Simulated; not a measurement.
**BN (hexagonal boron nitride): relaxing cell and atoms and phonons**

The task, for BN (hexagonal boron nitride): 3 runs in a chain (relaxing cell and atoms and phonons).

Program: an electronic-structure code. Level of theory: DFT PBE+D4, scalar-relativistic, plane waves, PAW. These are calculated values, not measurements.

**The experiment to reproduce.**

Q: Is the gap direct or indirect, and at what energy does it appear?

A: In bulk crystals it is indirect. Photoluminescence at 8 K from crystals grown at high pressure and temperature shows phonon-assisted lines at 5.76, 5.79, 5.86 and 5.89 eV, which the authors take as proof of an indirect gap [3]. Reflectance of a bulk crystal at 10 K has a maximum at 6.1 eV, assigned to direct excitons [6]. A film laid down on sapphire by pulsed laser deposition absorbs most strongly near 214 nm at room temperature, and a Tauc plot was read as a direct gap of about 5.95 eV [8]. That reading is doubtful as a band gap, since the Tauc construction assumes band-to-band absorption without excitonic effects and the edge here is strongly excitonic. An exciton lies below the quasiparticle gap of its own kind, direct or indirect, by its binding energy, some tenths of an eV, and the phonon-assisted lines lie lower still by the energy of the emitted phonon.

Q: How wide are the valence bands?

A: Angle-resolved photoemission at 25 K, on a bulk-like flake exfoliated onto Nb-doped TiO₂, gives 6.8 eV for the π band and 19.4 eV for the π and σ bands together [5].

Q: What are the zone-centre phonon frequencies?

A: The high-frequency in-plane E₂g Raman mode lies at 1366.6 ± 0.2 cm⁻¹ as a mean over six bulk crystals [1], and at 1365.46 ± 0.04 cm⁻¹ in a floating-zone crystal of natural isotopic composition at 295 K [2]. The difference of 1.1 cm⁻¹ exceeds both stated errors and may come from spectrometer calibration. The interlayer shear mode of the same floating-zone crystal is at 51.78 ± 0.09 cm⁻¹ [2]. The infrared-active in-plane E₁u TO mode, fitted to room-temperature reflectance of three epitaxial films on sapphire between 8 and 60 nm thick, falls between 1367.15 and 1368.66 cm⁻¹ [7]; strain may contribute to this spread.

Q: How strongly do the layers bind?

A: Force microscopy on small mesas in ambient air at room temperature gives a cohesion energy of 0.326 ± 0.026 J/m² when the layers are pulled apart and 0.372 ± 0.015 J/m² when they are sheared [4]. The authors suggest that a little friction raises the shear result [4]. The first value is therefore the better one to set beside a calculated interlayer binding energy.

Q: What does pressure do?

A: Earlier work quoted in [3] found that the absorption edge moves down by 36 ± 1 meV/GPa up to 2.3 GPa. Other earlier measurements, also quoted there, show the high- and low-frequency E₂g modes rising by about 4 and 5 cm⁻¹/GPa between 0 and 11 GPa, and place the change to wurtzite BN near 13 GPa [3]. That pressure probably marks a kinetic onset on compression, so it is not a test of the enthalpy crossing between the two phases.

Sources

[1] "Raman Signature and Phonon Dispersion of Atomically Thin Boron Nitride" (2020, arXiv:2008.01656)
[2] "Growth of hexagonal BN crystals by traveling-solvent floating zone" (2024, arXiv:2412.17195)
[3] "Spontaneous emission of color centers at 4eV in hexagonal boron nitride under hydrostatic pressure" (2019, arXiv:1905.07985)
[4] "Direct measurements of interfacial adhesion in 2D materials and van der Waals heterostructures in ambient air" (2020, doi:10.1038/s41467-020-19411-7)
[5] "Electronic Structure of Exfoliated and Epitaxial Hexagonal Boron Nitride" (2018, arXiv:1807.11252)
[6] "Direct band-gap crossover in epitaxial monolayer boron nitride" (2019, doi:10.1038/s41467-019-10610-5)
[7] "Temperature induced giant shift of phonon energy in epitaxial boron nitride layers" (2022, arXiv:2204.12905)
[8] "Unidirectional domain growth of hexagonal boron nitride thin films" (2022, arXiv:2208.09469)

Compared below:

From a printed reference work, textbook, for a bulk crystal of BN: lattice constant a 2.504 Å; lattice constant c 6.6612 Å.

The runs below are set against these values where they give the same quantity.

**1. The structure to begin with**

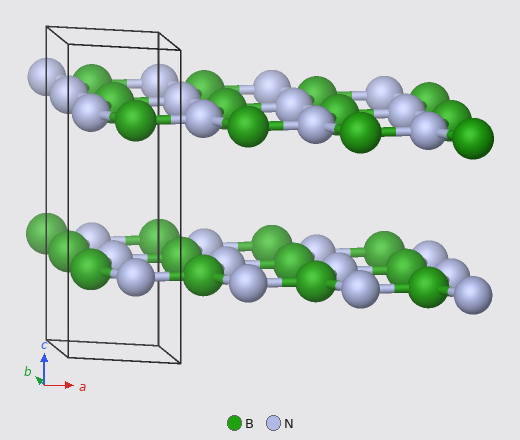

The starting structure, seen slightly off an axis (boron green, nitrogen light blue). 4×3×1 cells are drawn.

Coordinates:

```cif
data_structure
_symmetry_space_group_name_H-M 'P 1'
_symmetry_Int_Tables_number 1
_cell_length_a 2.5040
_cell_length_b 2.5040
_cell_length_c 6.6610
_cell_angle_alpha 90.000
_cell_angle_beta 90.000
_cell_angle_gamma 120.000
_cell_volume 36.17
loop_
_atom_site_label
_atom_site_type_symbol
_atom_site_fract_x
_atom_site_fract_y
_atom_site_fract_z
_atom_site_occupancy
B1 B 0.33333 0.66667 0.25000 1
N1 N 0.66667 0.33333 0.25000 1
N2 N 0.33333 0.66667 0.75000 1
B2 B 0.66667 0.33333 0.75000 1
```

**2. Relaxing cell and atoms: BN (hexagonal boron nitride), no spin**

The input, input.yaml:

```yaml
crystal:
  lattice:
    - [2.504, 0.0, 0.0]
    - [-1.252, 2.1685276111, 0.0]
    - [0.0, 0.0, 6.661]
  atoms:
    - { symbol: B, position: [0.3333333333, 0.6666666667, 0.25] }
    - { symbol: "N", position: [0.6666666667, 0.3333333333, 0.25] }
    - { symbol: "N", position: [0.3333333333, 0.6666666667, 0.75] }
    - { symbol: B, position: [0.6666666667, 0.3333333333, 0.75] }
scf:
  occupations: { method: fixed }
output:
  forces: true
  stress: true
  eigenvalues: true
  write_density: true
  write_potential: true
  elf: true
  volumetric_format: npy
hamiltonian:
  xc: pbe
  dispersion: d4
kpoints:
  mp_grid: { grid: [12, 12, 4] }
basis:
  ecutwfc: 560
relax:
  f_tol: 0.002
  max_steps: 60
  cell: { stress_tol: 0.005 }
```

Command:

```
$ dft run input.yaml --threads 4 --pin off --max-ram 8192MiB --backend cpu --events-out ev --progress --plain --runs-dir out
```

Log:

```text
Warning: RAYON_NUM_THREADS=4 ignored (pool sized by the plan → 4); use --threads N
Engine: dft, x86_64-unknown-linux-gnu
Pseudopotentials: kind: paw
Pseudopotential: B, paw, valence charge 3, recommended cutoff 420 eV (normal), B.paw
Pseudopotential: N, paw, valence charge 5, recommended cutoff 420 eV (normal), N.paw
Functional definition: PBE
  parameter kappa = 0.804
  parameter beta = 0.06672455060314922
  exchange = pbe_x(kappa = kappa, mu = beta*pi^2/3)
  correlation = pbe_c(beta = beta)
Crystal: 4 atoms, lattice volume = 36.169 Å³
Basis set: ecut = 560 eV, 1069 PW (Γ), exchange–correlation on 40×40×108 points (8 copies of the dense FFT grid, shifted against one another)
Bands: 12, of which v1, the nominal top of the filled ones, is band 8 counted from 1 (7 counted from 0)
Symmetry: 24 space group operations
Space group: P63/mmc (ITA 194), of the structure as read, at distance tolerance 3.3e-5 Å
k-points: 57 of 576
Non-local potential: B, projectors of the file, l = 0: 2, l = 1: 2, l = 2: 1
Non-local potential: N, projectors of the file, l = 0: 2, l = 1: 2, l = 2: 1
PAW form: soft (Blöchl's): semilocal exchange-correlation on the pseudo side does not see the compensation charge
PAW one-centre angular grid: B, 110 points (default); XC on 64 Gauss nodes
PAW one-centre angular grid: N, 110 points (default); XC on 64 Gauss nodes
Initial density: superposition of atomic densities (neutral atoms: chi_scale 0, normalization atom), corrected by the library's trained network
Initial wavefunctions: pseudopotential atomic-orbital guess
Functional: x = pbe(κ = 0.804, μ = 0.2195149727645171), c = pbe(β = 0.06672455060314922)
SCF iter   1: F=—  HF=-1085.459988 eV  |F-HF|=—  |Δ(HF+E_count)|=         —  Δρ=1.66e-3  dr2=2.13e-4  ethr=1.77e-3  ⟨swp⟩=5.1  Hψ=3629  notcnv=0  defer=104
preconditioner: auto → none  [insulator: Δε(μ)=4.282 eV  Ē_g=15.830 eV  n_scr=4 (ndim 8)  ℏωp=24.7 eV  f_vac=0.025  ε∞_Penn≈3.4]
SCF iter   2: F=—  HF=-1085.460852 eV  |F-HF|=—  |Δ(HF+E_count)|=   8.63e-4  Δρ=8.37e-4  dr2=4.35e-5  ethr=1.33e-6  ⟨swp⟩=2.5  Hψ=1667  notcnv=0  defer=114
SCF iter   3: F=—  HF=-1085.461127 eV  |F-HF|=—  |Δ(HF+E_count)|=   2.75e-4  Δρ=3.41e-4  dr2=1.13e-5  ethr=2.72e-7  ⟨swp⟩=2.0  Hψ=1253  notcnv=0  defer=114
iter 4 did not close the SCF: its close was put off for the readings that it lacked (scf_convergence_deferred on its scf_iter line)
SCF iter   4: F=-1085.461173 eV  HF=-1085.461173 eV  |F-HF|=2.72e-7  |Δ(HF+E_count)|=   4.63e-5  Δρ=2.65e-5  dr2=8.74e-8  ethr=7.07e-8  ⟨swp⟩=2.0  Hψ=1157  notcnv=0  defer=114
iter 5 did not close the SCF: its close was put off for the readings that it lacked (scf_convergence_deferred on its scf_iter line)
SCF iter   5: F=-1085.461173 eV  HF=-1085.461173 eV  |F-HF|=1.04e-9  |Δ(HF+E_count)|=   3.13e-7  Δρ=5.78e-6  dr2=9.69e-9  ethr=5.46e-10  ⟨swp⟩=2.0  Hψ=1140  notcnv=0  defer=114
SCF iter   6: F=-1085.461173 eV  HF=-1085.461173 eV  |F-HF|=2.04e-10  |Δ(HF+E_count)|=   3.50e-9  Δρ=6.96e-7  dr2=1.05e-10  ethr=6.05e-11  ⟨swp⟩=8.3  Hψ=4981  notcnv=0
SCF 1 converged in 6 iterations: F = -1085.461173 eV  dr2 = 1.05e-10
relax step   1: F+E_penalty+E_count = -1085.46117329 eV  Δ(F+E_penalty+E_count) = +0.000e0 eV  max|allowed force component| = 2.984e-16 eV/Å  Δτ_max = 0.0000 Å  P = +0.747 GPa  Ω = 36.169 Å³  (6 SCF iters, dr2 threshold 1.00e-7 eV, accepted)
Crystal: 4 atoms, lattice volume = 35.869 Å³
Initial density: handed on by an earlier stage of this run
Initial wavefunctions: those handed on with the density
iter 1 solved again at ethr=2.02e-6 eV; its pass at ethr=3.10e-3 eV (dr2=3.22e-4 eV) is discarded
SCF iter   1: F=—  HF=-1085.462218 eV  |F-HF|=—  |Δ(HF+E_count)|=         —  Δρ=9.54e-4  dr2=3.54e-4  ethr=2.02e-6  ⟨swp⟩=2.0  Hψ=4419  notcnv=0  defer=107
preconditioner: auto → none  [insulator: Δε(μ)=4.271 eV  Ē_g=15.836 eV  n_scr=4 (ndim 8)  ℏωp=24.8 eV  f_vac=0.014  ε∞_Penn≈3.5]
SCF iter   2: F=—  HF=-1085.462249 eV  |F-HF|=—  |Δ(HF+E_count)|=   3.09e-5  Δρ=5.33e-4  dr2=6.04e-5  ethr=2.02e-6  ⟨swp⟩=2.7  Hψ=1190  notcnv=0  defer=113
SCF iter   3: F=—  HF=-1085.462276 eV  |F-HF|=—  |Δ(HF+E_count)|=   2.73e-5  Δρ=2.15e-4  dr2=1.49e-5  ethr=3.77e-7  ⟨swp⟩=2.7  Hψ=1238  notcnv=0  defer=113
SCF iter   4: F=-1085.462278 eV  HF=-1085.462278 eV  |F-HF|=2.70e-7  |Δ(HF+E_count)|=   1.97e-6  Δρ=3.85e-5  dr2=2.36e-7  ethr=2.50e-9  ⟨swp⟩=10.4  Hψ=6623  notcnv=0
SCF 2 converged in 4 iterations: F = -1085.462278 eV  dr2 = 2.36e-7
relax step   2: F+E_penalty+E_count = -1085.46227816 eV  Δ(F+E_penalty+E_count) = -1.105e-3 eV  max|allowed force component| = 7.216e-16 eV/Å  Δτ_max = 0.0000 Å  P = +0.266 GPa  Ω = 35.869 Å³  energy of the carried Pulay correction = +2.331e-5 eV  (4 SCF iters, dr2 threshold 4.00e-7 eV, accepted)
Crystal: 4 atoms, lattice volume = 35.682 Å³
iter 1 solved again at ethr=1.29e-6 eV; its pass at ethr=3.10e-3 eV (dr2=2.07e-4 eV) is discarded
SCF iter   1: F=—  HF=-1085.462427 eV  |F-HF|=—  |Δ(HF+E_count)|=         —  Δρ=6.22e-4  dr2=1.47e-4  ethr=1.29e-6  ⟨swp⟩=2.2  Hψ=4216  notcnv=0  defer=111
preconditioner: auto → none  [insulator: Δε(μ)=4.251 eV  Ē_g=15.836 eV  n_scr=4 (ndim 8)  ℏωp=24.9 eV  f_vac=0.014  ε∞_Penn≈3.5]
SCF iter   2: F=—  HF=-1085.462452 eV  |F-HF|=—  |Δ(HF+E_count)|=   2.50e-5  Δρ=3.56e-4  dr2=2.67e-5  ethr=9.19e-7  ⟨swp⟩=2.2  Hψ=1043  notcnv=0  defer=112
SCF iter   3: F=—  HF=-1085.462463 eV  |F-HF|=—  |Δ(HF+E_count)|=   1.12e-5  Δρ=1.38e-4  dr2=5.73e-6  ethr=1.67e-7  ⟨swp⟩=2.6  Hψ=1226  notcnv=0  defer=113
SCF iter   4: F=-1085.462466 eV  HF=-1085.462466 eV  |F-HF|=9.57e-8  |Δ(HF+E_count)|=   2.23e-6  Δρ=2.34e-5  dr2=9.27e-8  ethr=2.50e-9  ⟨swp⟩=10.2  Hψ=6490  notcnv=0
SCF 3 converged in 4 iterations: F = -1085.462466 eV  dr2 = 9.27e-8
relax step   3: F+E_penalty+E_count = -1085.46246573 eV  Δ(F+E_penalty+E_count) = -1.876e-4 eV  max|allowed force component| = 3.516e-16 eV/Å  Δτ_max = 0.0000 Å  P = -0.001 GPa  Ω = 35.682 Å³  energy of the carried Pulay correction = +3.848e-5 eV  (4 SCF iters, dr2 threshold 4.00e-7 eV, accepted)
Crystal: 4 atoms, lattice volume = 35.695 Å³
iter 1 solved again at ethr=7.80e-9 eV; its pass at ethr=3.10e-3 eV (dr2=1.25e-6 eV) is discarded
SCF iter   1: F=—  HF=-1085.462454 eV  |F-HF|=—  |Δ(HF+E_count)|=         —  Δρ=4.19e-5  dr2=8.51e-7  ethr=7.80e-9  ⟨swp⟩=2.4  Hψ=4056  notcnv=0
preconditioner: auto → none  [insulator: Δε(μ)=4.250 eV  Ē_g=15.834 eV  n_scr=4 (ndim 8)  ℏωp=24.9 eV  f_vac=0.016  ε∞_Penn≈3.5]
SCF iter   2: F=—  HF=-1085.462465 eV  |F-HF|=—  |Δ(HF+E_count)|=   1.05e-5  Δρ=1.89e-5  dr2=9.86e-8  ethr=5.32e-9  ⟨swp⟩=2.1  Hψ=1032  notcnv=0
SCF iter   3: F=—  HF=-1085.462465 eV  |F-HF|=—  |Δ(HF+E_count)|=   2.90e-8  Δρ=6.23e-6  dr2=1.50e-8  ethr=6.16e-10  ⟨swp⟩=2.1  Hψ=1084  notcnv=0
SCF iter   4: F=-1085.462465 eV  HF=-1085.462465 eV  |F-HF|=1.34e-11  |Δ(HF+E_count)|=   3.46e-9  Δρ=1.48e-6  dr2=3.05e-10  ethr=2.30e-12  ⟨swp⟩=6.6  Hψ=5006  notcnv=0
SCF 4 converged in 4 iterations: F = -1085.462465 eV  dr2 = 3.05e-10
relax step   4: F+E_penalty+E_count = -1085.46246483 eV  Δ(F+E_penalty+E_count) = +9.013e-7 eV  max|allowed force component| = 8.882e-16 eV/Å  Δτ_max = 0.0000 Å  P = -0.001 GPa  Ω = 35.695 Å³  energy of the carried Pulay correction = +3.734e-5 eV  (4 SCF iters, dr2 threshold 3.67e-10 eV, accepted)
Initial wavefunctions: pseudopotential atomic-orbital guess (no wavefunctions were taken with the density)
iter 1 solved again at ethr=1.07e-7 eV; its pass at ethr=3.10e-3 eV (dr2=1.72e-5 eV) is discarded
SCF iter   1: F=—  HF=-1085.462414 eV  |F-HF|=—  |Δ(HF+E_count)|=         —  Δρ=1.65e-5  dr2=8.76e-9  ethr=1.07e-7  ⟨swp⟩=3.0  Hψ=5293  notcnv=0  defer=114
SCF iter   2: F=—  HF=-1085.462424 eV  |F-HF|=—  |Δ(HF+E_count)|=   9.77e-6  Δρ=8.13e-6  dr2=1.96e-9  ethr=5.47e-11  ⟨swp⟩=2.2  Hψ=1168  notcnv=0  defer=58
SCF iter   3: F=—  HF=-1085.462424 eV  |F-HF|=—  |Δ(HF+E_count)|=   2.14e-8  Δρ=1.53e-6  dr2=5.77e-10  ethr=1.23e-11  ⟨swp⟩=2.0  Hψ=1140  notcnv=0  defer=58
SCF iter   4: F=—  HF=-1085.462424 eV  |F-HF|=—  |Δ(HF+E_count)|=  1.21e-10  Δρ=4.06e-7  dr2=1.83e-11  ethr=3.61e-12  ⟨swp⟩=2.3  Hψ=1088  notcnv=0  defer=58
SCF iter   5: F=—  HF=-1085.462424 eV  |F-HF|=—  |Δ(HF+E_count)|=  3.50e-11  Δρ=7.11e-8  dr2=1.19e-12  ethr=1.14e-13 (applied; sched 1.00e-12)  ⟨swp⟩=2.0  Hψ=1140  notcnv=0  defer=58
SCF iter   6: F=-1085.462424 eV  HF=-1085.462424 eV  |F-HF|=0.00e0  |Δ(HF+E_count)|=    0.00e0  Δρ=1.97e-8  dr2=8.07e-14  ethr=1.00e-12  ⟨swp⟩=6.9  Hψ=3479  notcnv=0
SCF 5 converged in 6 iterations: F = -1085.462424 eV  dr2 = 8.07e-14
relax step   5: F+E_penalty+E_count = -1085.46242382 eV  Δ(F+E_penalty+E_count) = +4.102e-5 eV  max|allowed force component| = 7.205e-16 eV/Å  Δτ_max = 0.0000 Å  P = +0.000 GPa  Ω = 35.695 Å³  stress off target by 3.23e-3 GPa  SCF on the basis re-selected at this cell (its energy is not comparable with the rows above)  (6 SCF iters)
basis re-selected at this cell: Δ(F+E_penalty+E_count) = +4.102e-5 eV, ΔP = +0.001 GPa vs the last step (what re-selecting the basis moved, of the pressure what is left beyond the Pulay correction that the steps carried, after the strain that the cell walked since its last selection, with what the two solves' SCF thresholds leave and, on support functions, any second-order correction that the steps lacked; it is no measure of the basis error at this ecutwfc). This SCF's stress stands 3.23e-3 GPa from its target on what of the cell is left free (relax.cell.stress_tol is 5.00e-3 GPa) and its largest allowed force component is 7.20e-16 eV/Å (relax.f_tol is 2.00e-3 eV/Å): within both
SCF converged after 6 iterations
Free energy (F): -1085.462424 eV
Harris-Foulkes:  -1085.462424 eV  (|F-HF|=0.00e0)
Internal energy: -1085.462424 eV  (E = F + TS)
E sigma→0 (E₀):  -1085.462424 eV
Fermi energy:    4.865617 eV
--- Per-component energies (eV) ---
  E_band       = -36.011404
  E_kinetic    = 366.429497
  E_local      = -679.857836  (includes V_loc(G=0)·N_el)
  E_nonlocal   = 115.786517
  E_hartree    = 218.027145
  E_xc         = -184.342927
  E_vxc        = -228.710403  (∫ρ·V_xc dr)
  E_paw        = -413.665246  (= ΣΔE_a)
  E_vpaw       = -45.713485  (= ΣTr[D̂ρ^β])
  E_aug_tail   = 0.000023  (compensation charges beyond the density's cutoff)
  E_ewald      = -507.189018
  E_disp       = -0.650579  (pairwise vdW)
  E_smearing   = -0.000000  (= −TS)
  E_closure    = 0.000000  (closes the sum)
  Σ components = -1085.462424   (vs F -1085.462424, Δ=0.00e0)
--- Forces (eV/Å), atoms counted from 1 ---
  atom   1  B      0.00000000     0.00000000    -0.00000000
  atom   2  N     -0.00000000    -0.00000000     0.00000000
  atom   3  N     -0.00000000     0.00000000    -0.00000000
  atom   4  B      0.00000000    -0.00000000     0.00000000
  max |Σ_I F_I| component: 7.86e-17 eV/Å
--- Stress (GPa, compression-positive) ---
        0.001818      -0.000000       0.000000
       -0.000000       0.001818      -0.000000
        0.000000      -0.000000      -0.003229
  P = ⅓ Tr σ = 0.0001 GPa (0.001 kbar)
--- Band table (eV; the first three rows and the last of 57) ---
  k-point 0: bands = ["-12.9309", "-12.6067", "-1.3944", "0.8641", "3.5218", "3.5218", "3.5642", "3.5642", "10.2001", "15.3049", "16.3944", "16.3944"]
  k-point 1: bands = ["-12.8861", "-12.6571", "-1.1203", "0.4525", "3.5280", "3.5280", "3.5579", "3.5579", "10.9240", "14.4256", "16.4140", "16.4140"]
  k-point 2: bands = ["-12.7744", "-12.7744", "-0.3978", "-0.3978", "3.5429", "3.5429", "3.5429", "3.5429", "12.6265", "12.6265", "16.4620", "16.4620"]
  k-point 56: bands = ["-9.1148", "-9.1148", "-3.0142", "-3.0142", "-2.2887", "-2.2887", "4.8553", "4.8553", "9.4885", "9.4885", "16.8603", "16.8603"]
--- Relaxed structure (4 steps of the walk, 4 accepted, 1 SCFs on fresh bases) ---
  F+E_penalty+E_count = -1085.46242382 eV   max|allowed force component| = 7.205e-16 eV/Å   (the final SCF, on the basis selected at the relaxed cell)
  cell:  # Å, volume = 35.6945 Å³
    - [2.5071021213617493, 0.0, 0.0]
    - [-1.2535510606808746, 2.1712141269811314, 0.0]
    - [0.0, 0.0, 6.5573237397841675]
  atoms:
    - { symbol: B, position: [0.3333333333333333, 0.6666666666666666, 0.25] }
    - { symbol: N, position: [0.6666666666666666, 0.3333333333333333, 0.25] }
    - { symbol: N, position: [0.3333333333333333, 0.6666666666666666, 0.7499999999999999] }
    - { symbol: B, position: [0.6666666666666666, 0.3333333333333333, 0.7499999999999999] }
```

Wall time 4.5 s (4 threads of AMD EPYC 7R43 (Zen 3), shared host); peak memory 0.42 GiB.

Step by step:

| step | E - E(step 1) (eV/cell) | largest force component (eV/Å) | pressure (GPa) | volume (Å³) |
| --- | --- | --- | --- | --- |
| 1 | 0.0000 | 0.0000 | 0.75 | 36.17 |
| 2 | -0.0011 | 0.0000 | 0.27 | 35.87 |
| 3 | -0.0013 | 0.0000 | 0.00 | 35.68 |
| 4 | -0.0013 | 0.0000 | 0.00 | 35.69 |
| 5 | -0.0013 | 0.0000 | 0.00 | 35.69 |

Step 1 is the start. Step 5 repeats the geometry before it on a plane-wave basis chosen anew for that cell, so its energy need not be comparable with the rows above.

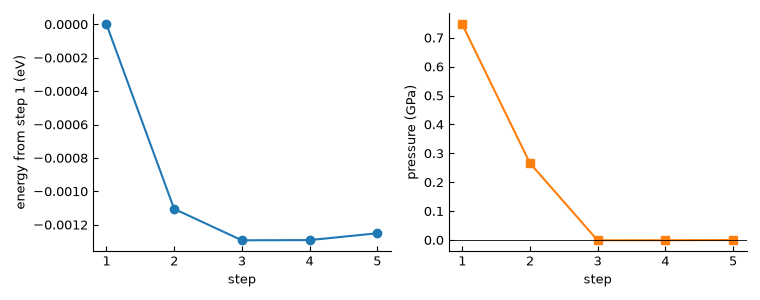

Energy and pressure along the relaxation.

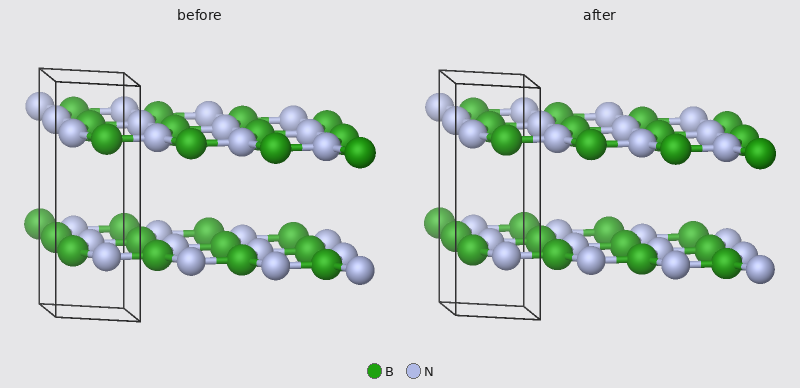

Before and after, at one scale.

|  | before | after | change |
| --- | --- | --- | --- |
| a (Å) | 2.504 | 2.507 | +0.1 % |
| b (Å) | 2.504 | 2.507 | +0.1 % |
| c (Å) | 6.661 | 6.557 | -1.6 % |
| volume (Å³/atom) | 9.04 | 8.92 | -1.3 % |
| shortest distance (Å) | 1.446 | 1.447 | +0.1 % |
| space group (0.01 Å) | P6_3/mmc | P6_3/mmc | same |

Forces and stress were held to the start's 24 operations: a distortion of lower symmetry was not tested.

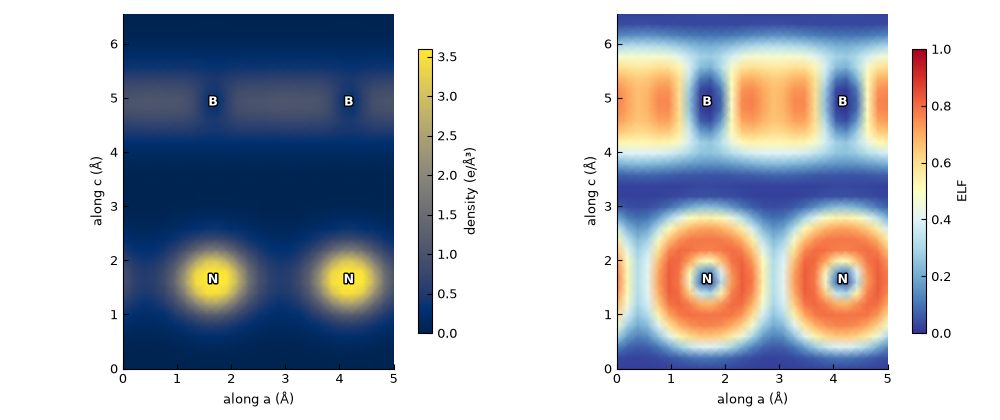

Density (left) and ELF (right) in a lattice plane of the grid's cell (edges 2.51 and 6.56 Å, at 0.333 of the third edge), which holds N and B. Only atoms in the plane are labelled. Both are smooth fields of the valence electrons: close to the nuclei they are not physical.

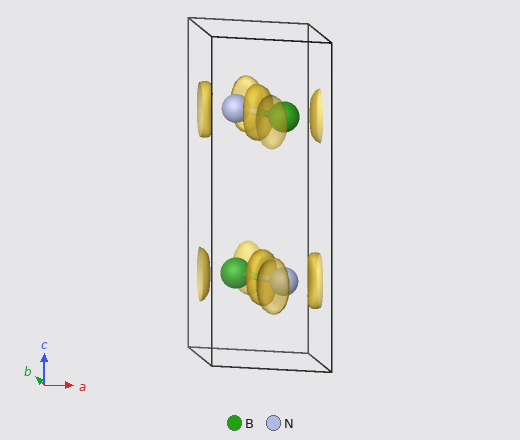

Surface of ELF = 0.85, drawn in one cell.

Outside the cores ELF peaks at 0.92 on the B–N line, 0.6 Å from B.

[end of part 1 of 2]
